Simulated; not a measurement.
# Ga2O3: symmetry broken, then relaxed, part 3 of 4

This session takes Ga2O3 and sets out to disturb the structure and relax it again.

DFT LDA, scalar-relativistic, plane waves, PAW. Earlier steps stand in the parts before.

### 6 Relaxing from there

The input, input.yaml:

```yaml
crystal:
  lattice:
    - [2.4749880361, 1.4289350089, 4.4353298806]
    - [-2.4749880361, 1.4289350089, 4.4353298806]
    - [0.0, -2.8578700178, 4.4353298806]
  atoms:
    - { symbol: Ga, position: [0.3292577302, 0.3677905327, 0.3542303052] }
    - { symbol: Ga, position: [0.117735618, 0.1562684205, 0.142708193] }
    - { symbol: Ga, position: [0.617735618, 0.6562684205, 0.642708193] }
    - { symbol: Ga, position: [0.8292577302, 0.8677905327, 0.8542303052] }
    - { symbol: O, position: [0.5704589397, 0.9391902931, 0.2510205006] }
    - { symbol: O, position: [0.2676688839, 0.5447704047, 0.9482304448] }
    - { symbol: O, position: [0.9648788281, 0.2419803489, 0.5538105564] }
    - { symbol: O, position: [0.4648788281, 0.0447704047, 0.7510205006] }
    - { symbol: O, position: [0.7676688839, 0.4391902931, 0.0538105564] }
    - { symbol: O, position: [0.0704589397, 0.7419803489, 0.4482304448] }
basis:
  ecutwfc: 420
kpoints:
  mp_grid: { grid: [6, 6, 6] }
hamiltonian:
  xc: lda
scf:
  occupations: { method: gaussian, width: 0.05 }
output:
  forces: true
  stress: true
  eigenvalues: true
relax:
  adjacent_minimum: "off"
  f_tol: 0.01
  max_steps: 80
  cell: { stress_tol: 0.1 }
```

The run is started by

```bash
dft run input.yaml --threads 2 --pin off --max-ram 5120MiB --backend cpu --events-out ev --progress --plain --runs-dir out
```

Log:

```text
Warning: RAYON_NUM_THREADS=2 ignored (pool sized by the plan → 2); use --threads N
Engine: dft, x86_64-unknown-linux-gnu
Pseudopotentials: kind: paw
Pseudopotential: Ga, paw, valence charge 13, recommended cutoff 420 eV (normal), Ga.paw
Pseudopotential: O, paw, valence charge 6, recommended cutoff 420 eV (normal), O.paw
Functional definition: SPW92
  exchange = slater_x
  correlation = pw_c
Crystal: 10 atoms, lattice volume = 94.116 Å³
Basis set: ecut = 420 eV, 1839 PW (Γ)
Bands: 54, of which v1, the nominal top of the filled ones, is band 44 counted from 1 (43 counted from 0)
Symmetry: 1 space group operations
Space group: P1 (ITA 1), of the structure as read, at distance tolerance 4.5e-5 Å
k-points: 112 of 216 (time reversal used)
Non-local potential: Ga, projectors of the file, l = 0: 2, l = 1: 2, l = 2: 3, l = 3: 1
Non-local potential: O, projectors of the file, l = 0: 2, l = 1: 2, l = 2: 1
PAW form: soft (Blöchl's): semilocal exchange-correlation on the pseudo side does not see the compensation charge
PAW frozen core: Ga, regenerated for the run's functional, and the local potential with it (the file was generated under x = pbe(κ = 0.804, μ = 0.2195149727645171), c = pbe(β = 0.06672455060314922))
PAW frozen core: O, regenerated for the run's functional, and the local potential with it (the file was generated under x = pbe(κ = 0.804, μ = 0.2195149727645171), c = pbe(β = 0.06672455060314922))
PAW one-centre angular grid: Ga, 590 points (default); XC on 64 Gauss nodes
PAW one-centre angular grid: O, 110 points (default); XC on 64 Gauss nodes
Initial density: superposition of atomic densities (neutral atoms: chi_scale 0, normalization atom), corrected by the library's trained network
Initial wavefunctions: pseudopotential atomic-orbital guess
Functional: x = slater, c = lda
SCF iter   1: F=—  HF=-18163.171154 eV  |F-HF|=—  |Δ(HF+E_count)|=         —  Δρ=1.96e-2  dr2=2.89e-1  ethr=1.77e-3  ⟨swp⟩=6.0  Hψ=22449  notcnv=0  defer=46
preconditioner: auto → Resta (q_TF=auto, 2.698 Å⁻¹)  ε∞=4.9  [insulator: Δε(μ)=2.788 eV  Ē_g=18.168 eV  σ=0.050 eV  W_gap=1.00  n_scr=26 (ndim 8)  ℏωp=35.9 eV  f_vac=0.013  D(μ)=0.00/eV (n_scr^D=0)  ε∞_Penn≈4.9]
SCF iter   2: F=—  HF=-18163.085609 eV  |F-HF|=—  |Δ(HF+E_count)|=   8.55e-2  Δρ=4.36e-3  dr2=8.08e-3  ethr=3.28e-4  ⟨swp⟩=2.0  Hψ=8989  notcnv=0  defer=505
SCF iter   3: F=—  HF=-18163.083569 eV  |F-HF|=—  |Δ(HF+E_count)|=   2.04e-3  Δρ=2.02e-3  dr2=1.90e-3  ethr=9.18e-6  ⟨swp⟩=2.5  Hψ=9005  notcnv=0  defer=505
SCF iter   4: F=—  HF=-18163.083121 eV  |F-HF|=—  |Δ(HF+E_count)|=   4.47e-4  Δρ=5.15e-4  dr2=1.15e-4  ethr=2.16e-6  ⟨swp⟩=2.0  Hψ=9245  notcnv=0  defer=505
SCF iter   5: F=—  HF=-18163.082962 eV  |F-HF|=—  |Δ(HF+E_count)|=   1.60e-4  Δρ=1.19e-4  dr2=7.92e-6  ethr=1.31e-7  ⟨swp⟩=2.0  Hψ=10253  notcnv=0  defer=505
SCF iter   6: F=—  HF=-18163.082966 eV  |F-HF|=—  |Δ(HF+E_count)|=   4.10e-6  Δρ=2.40e-5  dr2=3.90e-7  ethr=9.00e-9  ⟨swp⟩=2.3  Hψ=10514  notcnv=0  defer=505
SCF iter   7: F=—  HF=-18163.082966 eV  |F-HF|=—  |Δ(HF+E_count)|=   5.43e-8  Δρ=1.44e-5  dr2=1.50e-7  ethr=1.14e-10  ⟨swp⟩=10.1  Hψ=26859  notcnv=0
SCF iter   8: F=-18163.082966 eV  HF=-18163.082966 eV  |F-HF|=6.57e-9  |Δ(HF+E_count)|=   3.77e-8  Δρ=3.74e-6  dr2=1.38e-8  ethr=1.14e-10  ⟨swp⟩=4.0  Hψ=20721  notcnv=0
SCF 1 converged in 8 iterations: F = -18163.082966 eV  dr2 = 1.38e-8
relax step   1: F+E_penalty+E_count = -18163.08296588 eV  Δ(F+E_penalty+E_count) = +0.000e0 eV  max|allowed force component| = 2.969e0 eV/Å  Δτ_max = 0.0000 Å  P = +5.487 GPa  Ω = 94.116 Å³  (8 SCF iters, dr2 threshold 1.00e-7 eV, accepted)
Crystal: 10 atoms, lattice volume = 94.559 Å³
Basis set: ecut = 420 eV, 1853 PW (Γ)
Initial density: handed on by an earlier stage of this run
Initial wavefunctions: those handed on with the density
iter 1 solved again at ethr=2.08e-5 eV; its pass at ethr=3.10e-3 eV (dr2=1.83e-2 eV) is discarded
SCF iter   1: F=—  HF=-18163.377089 eV  |F-HF|=—  |Δ(HF+E_count)|=         —  Δρ=6.54e-3  dr2=1.83e-2  ethr=2.08e-5  ⟨swp⟩=3.0  Hψ=22968  notcnv=0
preconditioner: auto → Resta (q_TF=auto, 2.696 Å⁻¹)  ε∞=4.9  [insulator: Δε(μ)=2.901 eV  Ē_g=18.166 eV  σ=0.050 eV  W_gap=1.00  n_scr=26 (ndim 8)  ℏωp=35.8 eV  f_vac=0.012  D(μ)=0.00/eV (n_scr^D=0)  ε∞_Penn≈4.9]
SCF iter   2: F=—  HF=-18163.370890 eV  |F-HF|=—  |Δ(HF+E_count)|=   6.20e-3  Δρ=2.95e-3  dr2=3.34e-3  ethr=2.08e-5  ⟨swp⟩=3.0  Hψ=11779  notcnv=0
SCF iter   3: F=—  HF=-18163.369905 eV  |F-HF|=—  |Δ(HF+E_count)|=   9.85e-4  Δρ=7.73e-4  dr2=3.76e-4  ethr=3.80e-6  ⟨swp⟩=2.0  Hψ=11416  notcnv=0
SCF iter   4: F=—  HF=-18163.369918 eV  |F-HF|=—  |Δ(HF+E_count)|=   1.28e-5  Δρ=2.00e-4  dr2=2.67e-5  ethr=4.27e-7  ⟨swp⟩=2.0  Hψ=10558  notcnv=0
SCF iter   5: F=—  HF=-18163.369936 eV  |F-HF|=—  |Δ(HF+E_count)|=   1.83e-5  Δρ=1.30e-4  dr2=1.09e-5  ethr=3.03e-8  ⟨swp⟩=2.0  Hψ=10976  notcnv=0
SCF iter   6: F=-18163.369934 eV  HF=-18163.369934 eV  |F-HF|=7.65e-8  |Δ(HF+E_count)|=   2.46e-6  Δρ=1.87e-5  dr2=3.25e-7  ethr=1.14e-9  ⟨swp⟩=3.4  Hψ=25180  notcnv=0
SCF 2 converged in 6 iterations: F = -18163.369934 eV  dr2 = 3.25e-7
relax step   2: F+E_penalty+E_count = -18163.36993374 eV  Δ(F+E_penalty+E_count) = -2.870e-1 eV  max|allowed force component| = 1.931e0 eV/Å  Δτ_max = 0.0242 Å  P = +2.443 GPa  Ω = 94.559 Å³  energy of the carried Pulay correction = -3.124e-3 eV  (6 SCF iters, dr2 threshold 1.00e-6 eV, accepted)
Crystal: 10 atoms, lattice volume = 93.892 Å³
iter 1 solved again at ethr=4.39e-4 eV; its pass at ethr=3.10e-3 eV (dr2=3.87e-1 eV) is discarded
SCF iter   1: F=—  HF=-18164.051595 eV  |F-HF|=—  |Δ(HF+E_count)|=         —  Δρ=3.31e-2  dr2=3.89e-1  ethr=4.39e-4  ⟨swp⟩=2.1  Hψ=28006  notcnv=0
preconditioner: auto → Resta (q_TF=auto, 2.699 Å⁻¹)  ε∞=4.8  [insulator: Δε(μ)=3.063 eV  Ē_g=18.339 eV  σ=0.050 eV  W_gap=1.00  n_scr=26 (ndim 8)  ℏωp=35.9 eV  f_vac=0.012  D(μ)=0.00/eV (n_scr^D=0)  ε∞_Penn≈4.8]
SCF iter   2: F=—  HF=-18163.919608 eV  |F-HF|=—  |Δ(HF+E_count)|=   1.32e-1  Δρ=1.57e-2  dr2=8.60e-2  ethr=4.39e-4  ⟨swp⟩=3.3  Hψ=11108  notcnv=0
SCF iter   3: F=—  HF=-18163.897853 eV  |F-HF|=—  |Δ(HF+E_count)|=   2.18e-2  Δρ=3.87e-3  dr2=1.12e-2  ethr=9.77e-5  ⟨swp⟩=2.6  Hψ=11544  notcnv=0
SCF iter   4: F=—  HF=-18163.896382 eV  |F-HF|=—  |Δ(HF+E_count)|=   1.47e-3  Δρ=9.09e-4  dr2=5.35e-4  ethr=1.27e-5  ⟨swp⟩=3.0  Hψ=12098  notcnv=0
SCF iter   5: F=—  HF=-18163.896957 eV  |F-HF|=—  |Δ(HF+E_count)|=   5.75e-4  Δρ=2.06e-4  dr2=4.08e-5  ethr=6.08e-7  ⟨swp⟩=2.0  Hψ=10948  notcnv=0
SCF iter   6: F=—  HF=-18163.896954 eV  |F-HF|=—  |Δ(HF+E_count)|=   3.83e-6  Δρ=1.51e-4  dr2=1.58e-5  ethr=4.63e-8  ⟨swp⟩=2.0  Hψ=10539  notcnv=0
SCF iter   7: F=-18163.896948 eV  HF=-18163.896948 eV  |F-HF|=2.47e-7  |Δ(HF+E_count)|=   5.45e-6  Δρ=2.27e-5  dr2=5.60e-7  ethr=1.14e-9  ⟨swp⟩=4.7  Hψ=29825  notcnv=0
SCF 3 converged in 7 iterations: F = -18163.896948 eV  dr2 = 5.60e-7
relax step   3: F+E_penalty+E_count = -18163.89694789 eV  Δ(F+E_penalty+E_count) = -5.270e-1 eV  max|allowed force component| = 1.907e-2 eV/Å  Δτ_max = 0.1028 Å  P = +0.594 GPa  Ω = 93.892 Å³  energy of the carried Pulay correction = +1.588e-3 eV  (7 SCF iters, dr2 threshold 1.00e-6 eV, accepted)
Crystal: 10 atoms, lattice volume = 94.115 Å³
iter 1 solved again at ethr=3.21e-7 eV; its pass at ethr=3.10e-3 eV (dr2=2.83e-4 eV) is discarded
SCF iter   1: F=—  HF=-18163.896066 eV  |F-HF|=—  |Δ(HF+E_count)|=         —  Δρ=7.23e-4  dr2=2.61e-4  ethr=3.21e-7  ⟨swp⟩=2.4  Hψ=24525  notcnv=0
preconditioner: auto → Resta (q_TF=auto, 2.698 Å⁻¹)  ε∞=4.9  [insulator: Δε(μ)=3.032 eV  Ē_g=18.229 eV  σ=0.050 eV  W_gap=1.00  n_scr=26 (ndim 8)  ℏωp=35.9 eV  f_vac=0.012  D(μ)=0.00/eV (n_scr^D=0)  ε∞_Penn≈4.9]
SCF iter   2: F=—  HF=-18163.895982 eV  |F-HF|=—  |Δ(HF+E_count)|=   8.40e-5  Δρ=2.81e-4  dr2=3.26e-5  ethr=2.97e-7  ⟨swp⟩=3.0  Hψ=10976  notcnv=0
SCF iter   3: F=—  HF=-18163.895973 eV  |F-HF|=—  |Δ(HF+E_count)|=   8.75e-6  Δρ=1.01e-4  dr2=5.92e-6  ethr=3.70e-8  ⟨swp⟩=2.0  Hψ=9101  notcnv=0
SCF iter   4: F=-18163.895972 eV  HF=-18163.895973 eV  |F-HF|=1.53e-7  |Δ(HF+E_count)|=   8.34e-7  Δρ=2.17e-5  dr2=3.83e-7  ethr=1.14e-9  ⟨swp⟩=3.5  Hψ=27041  notcnv=0
SCF 4 converged in 4 iterations: F = -18163.895972 eV  dr2 = 3.83e-7
relax step   4: F+E_penalty+E_count = -18163.89597237 eV  Δ(F+E_penalty+E_count) = +9.755e-4 eV  max|allowed force component| = 5.568e-3 eV/Å  Δτ_max = 0.0018 Å  P = -0.044 GPa  Ω = 94.115 Å³  energy of the carried Pulay correction = +8.737e-6 eV  (4 SCF iters, dr2 threshold 1.00e-6 eV, accepted)
Crystal: 10 atoms, lattice volume = 94.102 Å³
iter 1 solved again at ethr=4.68e-9 eV; its pass at ethr=3.10e-3 eV (dr2=4.12e-6 eV) is discarded
SCF iter   1: F=—  HF=-18163.896102 eV  |F-HF|=—  |Δ(HF+E_count)|=         —  Δρ=1.15e-4  dr2=4.88e-6  ethr=4.68e-9  ⟨swp⟩=3.0  Hψ=25025  notcnv=0
preconditioner: auto → Resta (q_TF=auto, 2.698 Å⁻¹)  ε∞=4.9  [insulator: Δε(μ)=3.037 eV  Ē_g=18.235 eV  σ=0.050 eV  W_gap=1.00  n_scr=26 (ndim 8)  ℏωp=35.9 eV  f_vac=0.012  D(μ)=0.00/eV (n_scr^D=0)  ε∞_Penn≈4.9]
SCF iter   2: F=—  HF=-18163.896100 eV  |F-HF|=—  |Δ(HF+E_count)|=   1.42e-6  Δρ=5.54e-5  dr2=1.18e-6  ethr=4.68e-9  ⟨swp⟩=3.0  Hψ=12108  notcnv=0
SCF iter   3: F=—  HF=-18163.896100 eV  |F-HF|=—  |Δ(HF+E_count)|=   3.31e-7  Δρ=1.45e-5  dr2=1.39e-7  ethr=1.34e-9  ⟨swp⟩=2.0  Hψ=10980  notcnv=0
SCF iter   4: F=-18163.896100 eV  HF=-18163.896100 eV  |F-HF|=6.36e-9  |Δ(HF+E_count)|=   2.94e-8  Δρ=4.14e-6  dr2=1.32e-8  ethr=4.56e-11  ⟨swp⟩=5.2  Hψ=23325  notcnv=0
SCF 5 converged in 4 iterations: F = -18163.896100 eV  dr2 = 1.32e-8
relax step   5: F+E_penalty+E_count = -18163.89609985 eV  Δ(F+E_penalty+E_count) = -1.275e-4 eV  max|allowed force component| = 5.703e-4 eV/Å  Δτ_max = 0.0004 Å  P = +0.002 GPa  Ω = 94.102 Å³  energy of the carried Pulay correction = +9.518e-5 eV  (4 SCF iters, dr2 threshold 4.01e-8 eV, accepted)
Initial wavefunctions: pseudopotential atomic-orbital guess (no wavefunctions were taken with the density)
iter 1 solved again at ethr=1.74e-8 eV; its pass at ethr=3.10e-3 eV (dr2=1.53e-5 eV) is discarded
SCF iter   1: F=—  HF=-18163.895991 eV  |F-HF|=—  |Δ(HF+E_count)|=         —  Δρ=4.64e-6  dr2=1.42e-8  ethr=1.74e-8  ⟨swp⟩=3.8  Hψ=40169  notcnv=0
SCF iter   2: F=—  HF=-18163.895989 eV  |F-HF|=—  |Δ(HF+E_count)|=   2.36e-6  Δρ=2.39e-6  dr2=4.50e-9  ethr=1.61e-11  ⟨swp⟩=2.1  Hψ=10991  notcnv=0
SCF iter   3: F=—  HF=-18163.895989 eV  |F-HF|=—  |Δ(HF+E_count)|=  3.38e-10  Δρ=1.25e-6  dr2=1.37e-9  ethr=5.11e-12  ⟨swp⟩=2.9  Hψ=10889  notcnv=0
SCF iter   4: F=-18163.895989 eV  HF=-18163.895989 eV  |F-HF|=1.82e-11  |Δ(HF+E_count)|=  2.36e-10  Δρ=2.72e-7  dr2=6.36e-11  ethr=1.00e-12  ⟨swp⟩=2.8  Hψ=23408  notcnv=0
SCF 6 converged in 4 iterations: F = -18163.895989 eV  dr2 = 6.36e-11
relax step   6: F+E_penalty+E_count = -18163.89598861 eV  Δ(F+E_penalty+E_count) = +1.112e-4 eV  max|allowed force component| = 5.441e-4 eV/Å  Δτ_max = 0.0000 Å  P = +0.023 GPa  Ω = 94.102 Å³  stress off target by 3.18e-2 GPa  SCF on the basis re-selected at this cell (its energy is not comparable with the rows above)  (4 SCF iters)
basis re-selected at this cell: Δ(F+E_penalty+E_count) = +1.112e-4 eV, ΔP = +0.021 GPa vs the last step (what re-selecting the basis moved, of the pressure what is left beyond the Pulay correction that the steps carried, after the strain that the cell walked since its last selection, with what the two solves' SCF thresholds leave and, on support functions, any second-order correction that the steps lacked; it is no measure of the basis error at this ecutwfc). This SCF's stress stands 3.18e-2 GPa from its target on what of the cell is left free (relax.cell.stress_tol is 1.00e-1 GPa) and its largest allowed force component is 5.44e-4 eV/Å (relax.f_tol is 1.00e-2 eV/Å): within both
SCF converged after 4 iterations
Free energy (F): -18163.895989 eV
Harris-Foulkes:  -18163.895989 eV  (|F-HF|=1.82e-11)
Internal energy: -18163.895989 eV  (E = F + TS)
E sigma→0 (E₀):  -18163.895989 eV
Fermi energy:    10.744793 eV
--- Per-component energies (eV) ---
  E_band       = 10.299308
  E_kinetic    = 1522.078219
  E_local      = -8425.579518  (includes V_loc(G=0)·N_el)
  E_nonlocal   = 2043.044000
  E_hartree    = 3804.418963
  E_xc         = -706.370084
  E_vxc        = -790.508127  (∫ρ·V_xc dr)
  E_paw        = -8576.428552  (= ΣΔE_a)
  E_vpaw       = -1947.588451  (= ΣTr[D̂ρ^β])
  E_aug_tail   = 0.014877  (compensation charges beyond the density's cutoff)
  E_ewald      = -7832.569342
  E_core_change = 7.495449  (= ΣΔE_core)
  E_smearing   = -0.000000  (= −TS)
  E_closure    = 0.000000  (closes the sum)
  Σ components = -18163.895989   (vs F -18163.895989, Δ=0.00e0)
--- Forces (eV/Å), atoms counted from 1 ---
  atom   1  Ga    -0.00013803    -0.00008296     0.00054381
  atom   2  Ga    -0.00014730     0.00012681    -0.00014138
  atom   3  Ga     0.00005436     0.00002617    -0.00004563
  atom   4  Ga    -0.00000113    -0.00015284     0.00049188
  atom   5  O     -0.00015873    -0.00004285    -0.00030474
  atom   6  O     -0.00016081     0.00016877    -0.00017801
  atom   7  O      0.00012313     0.00026656     0.00007358
  atom   8  O      0.00020581     0.00004637     0.00009414
  atom   9  O      0.00025034    -0.00015297    -0.00011132
  atom  10  O     -0.00003200    -0.00020428    -0.00042568
  max |Σ_I F_I| component: 4.34e-6 eV/Å
--- Stress (GPa, compression-positive) ---
        0.017989      -0.000484      -0.001343
       -0.000484       0.019034      -0.000894
       -0.001343      -0.000894       0.031648
  P = ⅓ Tr σ = 0.0229 GPa (0.229 kbar)
--- Band table (eV; the first three rows and the last of 112) ---
  k-point 0: bands = ["-9.7903", "-7.6391", "-7.6390", "-7.5696", "-7.5560", "-7.5560", "-3.5476", "-3.5476", "-3.4458", "-3.4458", "-3.3645", "-3.3434", "-3.2894", "-3.2894", "-3.2449", "-3.2449", "-3.1819", "-3.1819", "-3.0989", "-3.0988", "-3.0915", "-3.0891", "-2.8134", "-2.8133", "-2.1217", "-2.1216", "1.7718", "2.4373", "3.7242", "3.7243", "4.7707", "5.1201", "5.4555", "5.4556", "5.7279", "8.1773", "8.1774", "8.6704", "8.6704", "8.8659", "8.9057", "8.9058", "8.9499", "8.9499", "12.2626", "15.9553", "16.0377", "18.1516", "19.4779", "19.4783", "19.6858", "20.0834", "20.3431", "20.3432"]
  k-point 1: bands = ["-9.6554", "-7.7556", "-7.6472", "-7.6404", "-7.5739", "-7.5404", "-3.5323", "-3.5283", "-3.4453", "-3.4373", "-3.3653", "-3.3414", "-3.2810", "-3.2783", "-3.2597", "-3.2527", "-3.1943", "-3.1873", "-3.1151", "-3.0983", "-3.0966", "-3.0202", "-2.8562", "-2.8102", "-2.2569", "-2.1657", "1.9427", "2.4075", "3.3388", "4.2521", "4.4282", "5.2599", "5.7425", "6.1121", "6.3720", "7.4117", "8.0475", "8.1580", "8.4360", "8.6494", "8.6783", "8.7713", "9.0240", "9.1458", "13.0856", "15.8630", "16.4201", "17.7885", "18.6136", "19.0964", "20.1615", "20.2058", "20.8546", "20.9522"]
  k-point 2: bands = ["-9.2763", "-8.1715", "-7.6794", "-7.6576", "-7.5956", "-7.5633", "-3.5044", "-3.4796", "-3.4246", "-3.4212", "-3.3656", "-3.3497", "-3.2997", "-3.2942", "-3.2546", "-3.2519", "-3.2056", "-3.1926", "-3.1429", "-3.1021", "-3.0934", "-2.9796", "-2.8353", "-2.7829", "-2.4971", "-2.3182", "2.2478", "2.7793", "2.8138", "4.3420", "5.0273", "5.7878", "5.8993", "6.5780", "6.9636", "7.1299", "7.4715", "7.4964", "8.2027", "8.2412", "8.4678", "8.5441", "9.0200", "9.1665", "14.5512", "15.7480", "16.4341", "17.0544", "18.4720", "18.6899", "20.0289", "20.5579", "20.8015", "21.2978"]
  k-point 111: bands = ["-8.8323", "-8.8323", "-7.6010", "-7.6010", "-7.6010", "-7.6009", "-3.4534", "-3.4534", "-3.4534", "-3.4534", "-3.4364", "-3.4364", "-3.3017", "-3.3017", "-3.3017", "-3.3017", "-3.1134", "-3.1134", "-3.1134", "-3.1134", "-3.0258", "-3.0258", "-2.5766", "-2.5766", "-2.5765", "-2.5765", "2.7693", "2.7693", "4.7049", "4.7049", "5.1482", "5.1482", "5.1483", "5.1483", "6.6131", "6.6131", "7.6753", "7.6753", "7.6754", "7.6754", "8.9111", "8.9111", "8.9112", "8.9112", "15.2468", "15.2468", "17.1263", "17.1263", "18.6326", "18.6326", "20.8280", "20.8281", "20.8285", "20.8285"]
--- Relaxed structure (5 steps of the walk, 5 accepted, 1 SCFs on fresh bases) ---
  F+E_penalty+E_count = -18163.89598861 eV   max|allowed force component| = 5.441e-4 eV/Å   (the final SCF, on the basis selected at the relaxed cell)
  cell:  # Å, volume = 94.1024 Å³
    - [2.474953153722714, 1.42892658387918, 4.434949115997719]
    - [-2.4748909245481894, 1.4289314899342116, 4.434912810491574]
    - [3.536335555192686e-5, -2.8577718860973294, 4.434903196055253]
  atoms:
    - { symbol: Ga, position: [0.3557648701809936, 0.35576063055440904, 0.3557570177426738] }
    - { symbol: Ga, position: [0.14423465692571275, 0.14423568047305532, 0.14423711947287435] }
    - { symbol: Ga, position: [0.6442324448876068, 0.6442355365511095, 0.6442381625136001] }
    - { symbol: Ga, position: [0.8557643262636159, 0.8557593603144878, 0.8557586676925927] }
    - { symbol: O, position: [0.5528001021472307, 0.9472110245727421, 0.2499990181026524] }
    - { symbol: O, position: [0.2500000165854026, 0.5527862594346549, 0.947217532268082] }
    - { symbol: O, position: [0.9472028020726901, 0.2499984553280999, 0.5527953531323491] }
    - { symbol: O, position: [0.4472025927429433, 0.05279327362584879, 0.7499986752611585] }
    - { symbol: O, position: [0.7499981578821542, 0.4472188125668194, 0.05278777687227698] }
    - { symbol: O, position: [0.05280003011164891, 0.7500009663787726, 0.4472106769417392] }
```

It took 1.8 min on 2 threads of Intel Xeon Platinum 8488C (Sapphire Rapids), shared host; peak memory 0.72 GiB.

The steps of the relaxation:

| step | energy from step 1 (eV/cell) | largest force component (eV/Å) | pressure (GPa) | volume (Å³) |
| --- | --- | --- | --- | --- |
| 1 | 0.0000 | 2.9691 | 5.49 | 94.12 |
| 2 | -0.2870 | 1.9315 | 2.44 | 94.56 |
| 3 | -0.8140 | 0.0191 | 0.59 | 93.89 |
| 4 | -0.8130 | 0.0056 | -0.04 | 94.11 |
| 5 | -0.8131 | 0.0006 | 0.00 | 94.10 |
| 6 | -0.8130 | 0.0005 | 0.02 | 94.10 |

Step 1 is the start. Step 6 repeats the geometry before it on a plane-wave basis chosen anew for that cell, so its energy need not be comparable with the rows above.

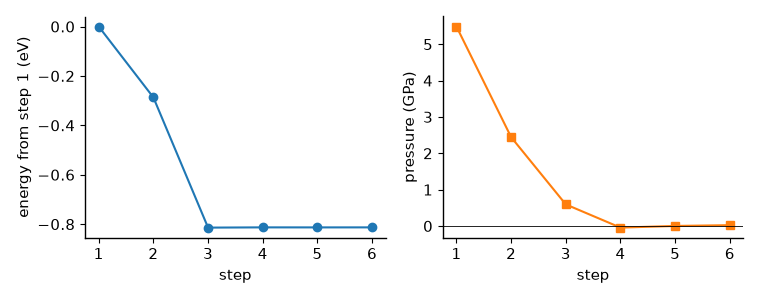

Energy and pressure along the relaxation.

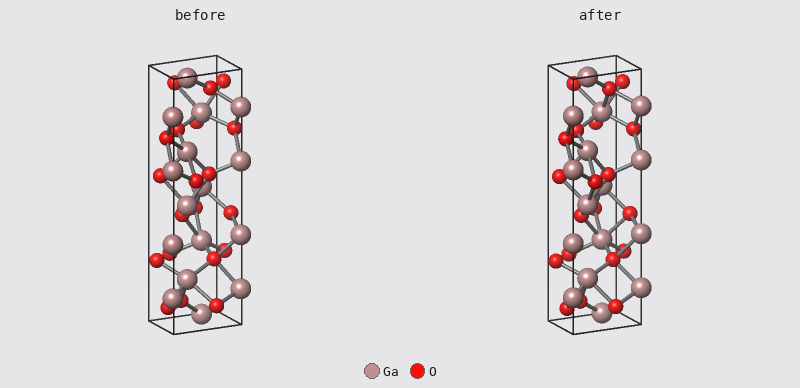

Before and after, at one scale.

|  | before | after | change |
| --- | --- | --- | --- |
| a (Å) | 5.276 | 5.276 | 0.0 % |
| b (Å) | 5.276 | 5.276 | 0.0 % |
| c (Å) | 5.276 | 5.276 | 0.0 % |
| volume (Å³/atom) | 9.41 | 9.41 | 0.0 % |
| shortest distance (Å) | 1.720 | 1.911 | +11.1 % |
| space group (0.01 Å) | P1 | R-3c | changed |

[end of part 3 of 4]
